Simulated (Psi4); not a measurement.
# doublet [BF3]− at 3 levels

We compute a comparison of 3 runs (U-revPBE/aug-cc-pVDZ, UBLYP/aug-cc-pVDZ, UTPSS/aug-cc-pVDZ) of doublet [BF3]−. 

The calculation is run with Psi4 1.11.

1 further run of the same task is left out (set aside as unsound or not needed).

**Experimental background.**

Boron trifluoride is a planar molecule of $D_{3h}$ symmetry. A compiled B–F distance, obtained from electron diffraction and infrared data, is $1.313$ Å [8].

Compiled vibrational fundamentals for the isotopologue $^{10}$BF$_3$ are $888\ \mathrm{cm^{-1}}$ for $\nu_1$ ($A_1'$), $718\ \mathrm{cm^{-1}}$ for $\nu_2$ ($A_2''$), $1505\ \mathrm{cm^{-1}}$ for $\nu_3$ ($E'$) and $482\ \mathrm{cm^{-1}}$ for $\nu_4$ ($E'$) [6]. In absolute terms the boron mass matters most for $\nu_3$, which lies some $50\ \mathrm{cm^{-1}}$ lower in the more abundant $^{11}$BF$_3$, whereas $\nu_1$ leaves the boron atom at rest and is almost unaffected. Compared with a static calculation, vibrational averaging lengthens the bond by a few thousandths of an ångström, and anharmonicity places the fundamentals about 1–2 % below the harmonic wavenumbers.

The compiled enthalpy of formation of the gas from the elements is $-271.082\ \mathrm{kcal\,mol^{-1}}$ at 0 K [1] and $-1135.95 \pm 0.8\ \mathrm{kJ\,mol^{-1}}$ at 298.15 K [2]. The standard molar entropy of the gas at 298.15 K is given as $254.12\ \mathrm{J\,mol^{-1}\,K^{-1}}$ [5].

Compiled ionisation energies from ultraviolet photoelectron spectroscopy cover four bands. The first, assigned to $1a_2'$, has an adiabatic energy of $15.57 \pm 0.02$ eV and a vertical energy of $15.95 \pm 0.02$ eV [4]. In the same order, the values are $16.30 \pm 0.01$ and $16.67 \pm 0.01$ eV for $1e''$, $16.92 \pm 0.01$ and $17.14 \pm 0.01$ eV for $3e'$, and $18.98 \pm 0.01$ and $19.13 \pm 0.02$ eV for $1a_2''$ [4]. The assignment of the first three bands is disputed: another study gives them to $3e'$, $1a_2'$ and $1e''$, in that order [4]. The gap between adiabatic and vertical energies narrows from $0.38$ eV in the first band to $0.15$ eV in the last.

Vacuum-ultraviolet absorption was measured with synchrotron radiation on gas enriched in $^{10}$B, at pressures up to 101 kPa; the uncertainty of $\pm 0.25$ nm on each peak reflects the spectrometer resolution [3]. The absorption in this range is very weak. Peaks occur at $137.88$, $139.41$ and $140.76$ nm in one band, and at $154.56$, $157.37$ and $159.95$ nm in a second [3]. A third band has peaks at $193.97$, $195.59$, $197.04$, $198.62$, $200.16$, $201.70$ and $203.37$ nm, tentatively read as a vibrational series of a transition that changes the molecular symmetry [3]. Neighbouring peaks in this band are about $0.05$ eV apart; if the reading is right, they mark vibronic levels, and no single one gives the vertical excitation energy. At shorter wavelengths, earlier work quoted in the same paper found its longest-wavelength distinctive feature at 95 nm, with a peak cross section of 45 Mb [3].

The compiled average dipole polarizability of the ground state is $3.31 \times 10^{-24}\ \mathrm{cm^3}$ [7]. This is well above the usual electronic polarizability, about $2.4 \times 10^{-24}\ \mathrm{cm^3}$, and is unsuited to comparison with a purely electronic result.

Compiled nuclear magnetic resonance data give a $^{19}$F shift of $-131$ ppm relative to CFCl$_3$, a $^{11}$B shift of $10$ ppm relative to Et$_2$O·BF$_3$, and a one-bond $^{11}$B–$^{19}$F coupling of $15$ Hz [9].

Sources

[1] a printed reference work, on thermochemical data of barium, beryllium, bismuth, boron compounds
[2] a printed reference work, on standard thermochemical values of elements and compounds
[3] "High-resolution, vacuum-ultraviolet absorption spectrum of boron trifluoride" (2014, arXiv:1410.4737)
[4] a printed reference work, on ultraviolet photoelectron ionization energies of small molecules
[5] a printed reference work, on thermodynamic functions of common elements and compounds
[6] a printed reference work, on vibrational frequencies of planar XY3 molecules and ions
[7] a printed reference work, on average electric dipole polarizabilities of molecules
[8] a printed reference work, on gas-phase structures of small inorganic molecules
[9] a printed reference work, on NMR chemical shifts and coupling constants of heteronuclei

The runs below aren't set against these values.

## Step 1: Starting point

The species is [BF3]− (4 atoms), meant as a doublet with charge -1. As SMILES of the parent species, `FB(F)F`. Geometry: relaxed at PBE0-D4/def2-TZVP. That shape belongs to the parent species and isn't relaxed for this state.

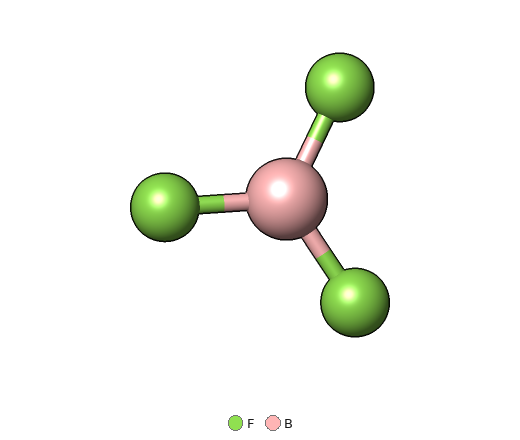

Viewed from a chosen angle; fluorine green, boron pink.

## Step 2: Energy and forces at U-revPBE/aug-cc-pVDZ (run 1)

Input file job.py:

```python
import psi4

psi4.set_memory(2200000000)
psi4.set_num_threads(1)
psi4.core.set_output_file('run.log', False)

geom = psi4.geometry("""
-1 2
F      0.543870     0.210740     1.174280
B      0.000020     0.000000     0.000010
F     -0.265170    -1.223510    -0.389620
F     -0.278730     1.012770    -0.784660
units angstrom
symmetry c1
no_reorient
no_com
""")

options = {'basis': 'aug-cc-pVDZ', 'reference': 'uks', 'puream': True, 'e_convergence': 1e-09, 'd_convergence': 1e-08, 'scf_type': 'pk', 'dft_radial_points': 99, 'dft_spherical_points': 590, 'maxiter': 100}
psi4.set_options(options)

result, w = psi4.gradient('REVPBE', return_wfn=True)
psi4.oeprop(w, 'QUADRUPOLE', 'DIPOLE', 'WIBERG_LOWDIN_INDICES', title='REVPBE')
print('gradient / Eh bohr^-1')
print(result.np.round(6))
print(f'energy = {w.energy():.10f} Eh')
```

Launch:

```console
$ python job.py
```

run.log:

```text
[...]
  Running in c1 symmetry.
[...]
  Nuclear repulsion =  111.109146270774374
[...]
  Multiplicity = 2
[...]
  Nalpha       = 17
  Nbeta        = 16
[...]
    Number of basis functions: 92
[...]
   @UKS iter   1:  -324.11176497715752   -8.29595e-02   8.47269e-03 ADIIS/DIIS
[...]
   @UKS iter  12:  -324.44776865236349   -1.55467e-10   2.19595e-09 DIIS
[...]
   @S^2 Observed:                7.500873321E-01
[...]
    Orbital Energies [Eh]
    ---------------------
    Alpha Occupied:
       1A    -24.160701     2A    -24.160638     3A    -24.160635
       4A     -6.514252     5A     -1.009245     6A     -0.971926
       7A     -0.971920     8A     -0.379576     9A     -0.342896
      10A     -0.342893    11A     -0.303699    12A     -0.236980
      13A     -0.236977    14A     -0.229733    15A     -0.229730
      16A     -0.195541    17A      0.085642
    Alpha Virtual:
      18A      0.096457    19A      0.103303    20A      0.103303
      21A      0.163242    22A      0.225177    23A      0.243259
      24A      0.243260    25A      0.299590    26A      0.299593
[...]
  @UKS Final Energy:  -324.44776865236349
   => Energetics <=
    Nuclear Repulsion Energy =            111.1091462707743744
    One-Electron Energy =                -676.7921345778329396
    Two-Electron Energy =                 276.7302472718201898
    DFT Exchange-Correlation Energy =     -35.4950276171250891
    Empirical Dispersion Energy =           0.0000000000000000
    VV10 Nonlocal Energy =                  0.0000000000000000
    Total Energy =                       -324.4477686523634929
[...]
  -Total Gradient:
     Atom            X                  Y                   Z
    ------   -----------------  -----------------  -----------------
       1       -0.016495249204    -0.006393056810    -0.035616777349
       2        0.000000024318     0.000001656574     0.000007219926
       3        0.008051732343     0.037104661468     0.011836373561
       4        0.008443426840    -0.030727761185     0.023775424754
[...]
 Multipole Moments:
 ------------------------------------------------------------------------------------
     Multipole            Electronic (a.u.)      Nuclear  (a.u.)        Total (a.u.)
 ------------------------------------------------------------------------------------
 L = 1.  Multiply by 2.5417464519 to convert [e a0] to [Debye]
 Dipole X            :         -0.0002030           -0.0003213           -0.0005243
 Dipole Y            :          0.0000234            0.0000000            0.0000234
 Dipole Z            :         -0.0001894            0.0000945           -0.0000949
 Magnitude           :                                                    0.0005333
 L = 2.  Multiply by 1.3450342976 to convert [e a0^2] to [Debye ang]
 Quadrupole XX       :        -42.7043759           14.2635510          -28.4408249
 Quadrupole XY       :         -5.1178842            5.0383274           -0.0795568
[...]
```

Standard output:

```text
gradient / Eh bohr^-1
[[-1.6495e-02 -6.3930e-03 -3.5617e-02]
 [ 0.0000e+00  2.0000e-06  7.0000e-06]
 [ 8.0520e-03  3.7105e-02  1.1836e-02]
 [ 8.4430e-03 -3.0728e-02  2.3775e-02]]
energy = -324.4477686524 Eh
```

It took 52 s on 1 thread of Intel Xeon at 2.50GHz (Skylake/Cascade Lake), shared host; peak memory 0.93 GiB.

## Step 3: A single-point energy at UBLYP/aug-cc-pVDZ (run 2)

Input file job.inp:

```
memory 2200 MB

molecule system {
  -1 2
  F
  B 1 1.311142
  F 2 1.31115 1 120.00173
  F 2 1.311149 1 120.00116 3 179.99649
  symmetry c1
  no_reorient
  no_com
}

set reference uks
set puream true
set e_convergence 1e-09
set d_convergence 1e-08
set scf_type pk
set dft_radial_points 99
set dft_spherical_points 590
set maxiter 100

e, wfn = energy('blyp/aug-cc-pVDZ', return_wfn=True)
oeprop(wfn, 'MULLIKEN_CHARGES', 'MAYER_INDICES', 'LOWDIN_CHARGES')
```

Launch:

```console
$ psi4 job.inp job.out -n 1
```

job.out, cut to the lines that bear on the results:

```text
[...]
  Running in c1 symmetry.
[...]
  Nuclear repulsion =  111.109151371812246
[...]
  Multiplicity = 2
[...]
  Nalpha       = 17
  Nbeta        = 16
[...]
    Number of basis functions: 92
[...]
   @UKS iter   1:  -324.17360829820035   -5.20300e-02   8.93613e-03 ADIIS/DIIS
[...]
   @UKS iter  12:  -324.53080571393116   -5.80371e-11   2.75929e-09 DIIS
[...]
   @S^2 Observed:                7.500575116E-01
[...]
  @UKS Final Energy:  -324.53080571393116
   => Energetics <=
    Nuclear Repulsion Energy =            111.1091513718122457
    One-Electron Energy =                -676.9548287480477029
    Two-Electron Energy =                 276.9040116601327668
    DFT Exchange-Correlation Energy =     -35.5891399978284397
    Empirical Dispersion Energy =           0.0000000000000000
    VV10 Nonlocal Energy =                  0.0000000000000000
    Total Energy =                       -324.5308057139311586
[...]
 Multipole Moments:
 ------------------------------------------------------------------------------------
     Multipole            Electronic (a.u.)      Nuclear  (a.u.)        Total (a.u.)
 ------------------------------------------------------------------------------------
 L = 1.  Multiply by 2.5417464519 to convert [e a0] to [Debye]
 Dipole X            :          0.0002553            0.0000079            0.0002632
 Dipole Y            :          0.0000137            0.0000006            0.0000144
 Dipole Z            :          0.0001492            0.0000074            0.0001566
 Magnitude           :                                                    0.0003066
[...]
  Mulliken Charges: (a.u.)
   Center  Symbol    Alpha    Beta     Spin     Total
       1     F     4.30547  4.66215 -0.35668  0.03237
       2     B     4.08339  2.01353  2.06987 -1.09692
       3     F     4.30556  4.66216 -0.35660  0.03228
       4     F     4.30557  4.66216 -0.35659  0.03227
   Total alpha = 17.00000, Total beta = 16.00000, Total charge = -1.00000
  Lowdin Charges: (a.u.)
   Center  Symbol    Alpha    Beta     Spin     Total
       1     F     4.48384  4.44520  0.03865  0.07096
       2     B     3.54846  2.66439  0.88407 -1.21285
[...]
```

Wall time 27 s (1 thread of Intel Xeon at 2.50GHz (Skylake/Cascade Lake), shared host); peak memory 0.93 GiB.

## Step 4: Energy and forces at UTPSS/aug-cc-pVDZ (run 3)

Input file input.dat:

```
memory 2200 mb

molecule m {
  -1 2
  F      0.543870     0.210740     1.174280
  B      0.000020     0.000000     0.000010
  F     -0.265170    -1.223510    -0.389620
  F     -0.278730     1.012770    -0.784660
  symmetry c1
}

set globals {
  basis                aug-cc-pVDZ
  reference            uks
  puream               true
  e_convergence        1e-09
  d_convergence        1e-08
  scf_type             pk
  dft_radial_points    99
  dft_spherical_points 590
  maxiter              100
}

result, w = gradient('tpss', return_wfn=True)
oeprop(w, 'DIPOLE', 'LOWDIN_CHARGES', 'MULLIKEN_CHARGES')
```

Launch:

```console
$ psi4 -i input.dat -o output.dat -n 1
```

output.dat, cut to the lines that bear on the results:

```text
[...]
  Running in c1 symmetry.
[...]
  Nuclear repulsion =  111.109146270774374
[...]
  Multiplicity = 2
[...]
  Nalpha       = 17
  Nbeta        = 16
[...]
    Number of basis functions: 92
[...]
   @UKS iter   1:  -324.25425992140799   -1.08010e-01   8.45137e-03 DIIS/ADIIS
[...]
   @UKS iter  12:  -324.58190654686490   -4.42242e-11   4.91269e-09 DIIS
[...]
   @S^2 Observed:                7.500768565E-01
[...]
  @UKS Final Energy:  -324.58190654686490
   => Energetics <=
    Nuclear Repulsion Energy =            111.1091462707743744
    One-Electron Energy =                -676.8899975352444471
    Two-Electron Energy =                 276.8528587239389367
    DFT Exchange-Correlation Energy =     -35.6539140063337143
    Empirical Dispersion Energy =           0.0000000000000000
    VV10 Nonlocal Energy =                  0.0000000000000000
    Total Energy =                       -324.5819065468649001
[...]
  -Total Gradient:
     Atom            X                  Y                   Z
    ------   -----------------  -----------------  -----------------
       1       -0.013339120834    -0.005169798166    -0.028802753661
       2       -0.000000261940     0.000001718439     0.000007345661
       3        0.006520180025     0.030001349643     0.009591586451
       4        0.006820847038    -0.024859603849     0.019211774966
[...]
 Multipole Moments:
 ------------------------------------------------------------------------------------
     Multipole            Electronic (a.u.)      Nuclear  (a.u.)        Total (a.u.)
 ------------------------------------------------------------------------------------
 L = 1.  Multiply by 2.5417464519 to convert [e a0] to [Debye]
 Dipole X            :         -0.0005613           -0.0000102           -0.0005715
 Dipole Y            :          0.0000681            0.0000000            0.0000681
 Dipole Z            :         -0.0000657           -0.0000034           -0.0000691
 Magnitude           :                                                    0.0005797
[...]
  Mulliken Charges: (a.u.)
   Center  Symbol    Alpha    Beta     Spin     Total
       1     F     4.24380  4.66756 -0.42376  0.08864
       2     B     4.26834  1.99731  2.27102 -1.26565
       3     F     4.24393  4.66757 -0.42363  0.08850
[...]
```

Wall time 1.8 min (1 thread of Intel Xeon at 2.50GHz (Skylake/Cascade Lake), shared host); peak memory 1.1 GiB.

## Step 5: All runs side by side

```
run                 level      task  energy (Eh)  HOMO energy (eV)  LUMO energy (eV)   ⟨S²⟩  wall time
  1  U-revPBE/aug-cc-pVDZ  gradient  -324.447769              2.33              2.62  0.750       52 s
  2     UBLYP/aug-cc-pVDZ    energy  -324.530806              2.49              2.89  0.750       27 s
  3     UTPSS/aug-cc-pVDZ  gradient  -324.581907              2.36              2.66  0.750    1.8 min
```

## Step 6: Results

```
                                 quantity          value
                      run 3: total energy  -324.58191 Eh
run 3: HOMO energy (highest over α and β)        2.36 eV
 run 3: LUMO energy (lowest over α and β)        2.66 eV
                              run 3: ⟨S²⟩          0.750
          run 3: largest force on an atom     1.654 eV/Å
```

**Reading.** Totals of different functionals can't be ranked against each other. In runs 1, 2, 3 the HOMO lies above zero, so the outermost electron may be held by the basis alone. All runs together took 3.2 min, the longest 1.8 min.
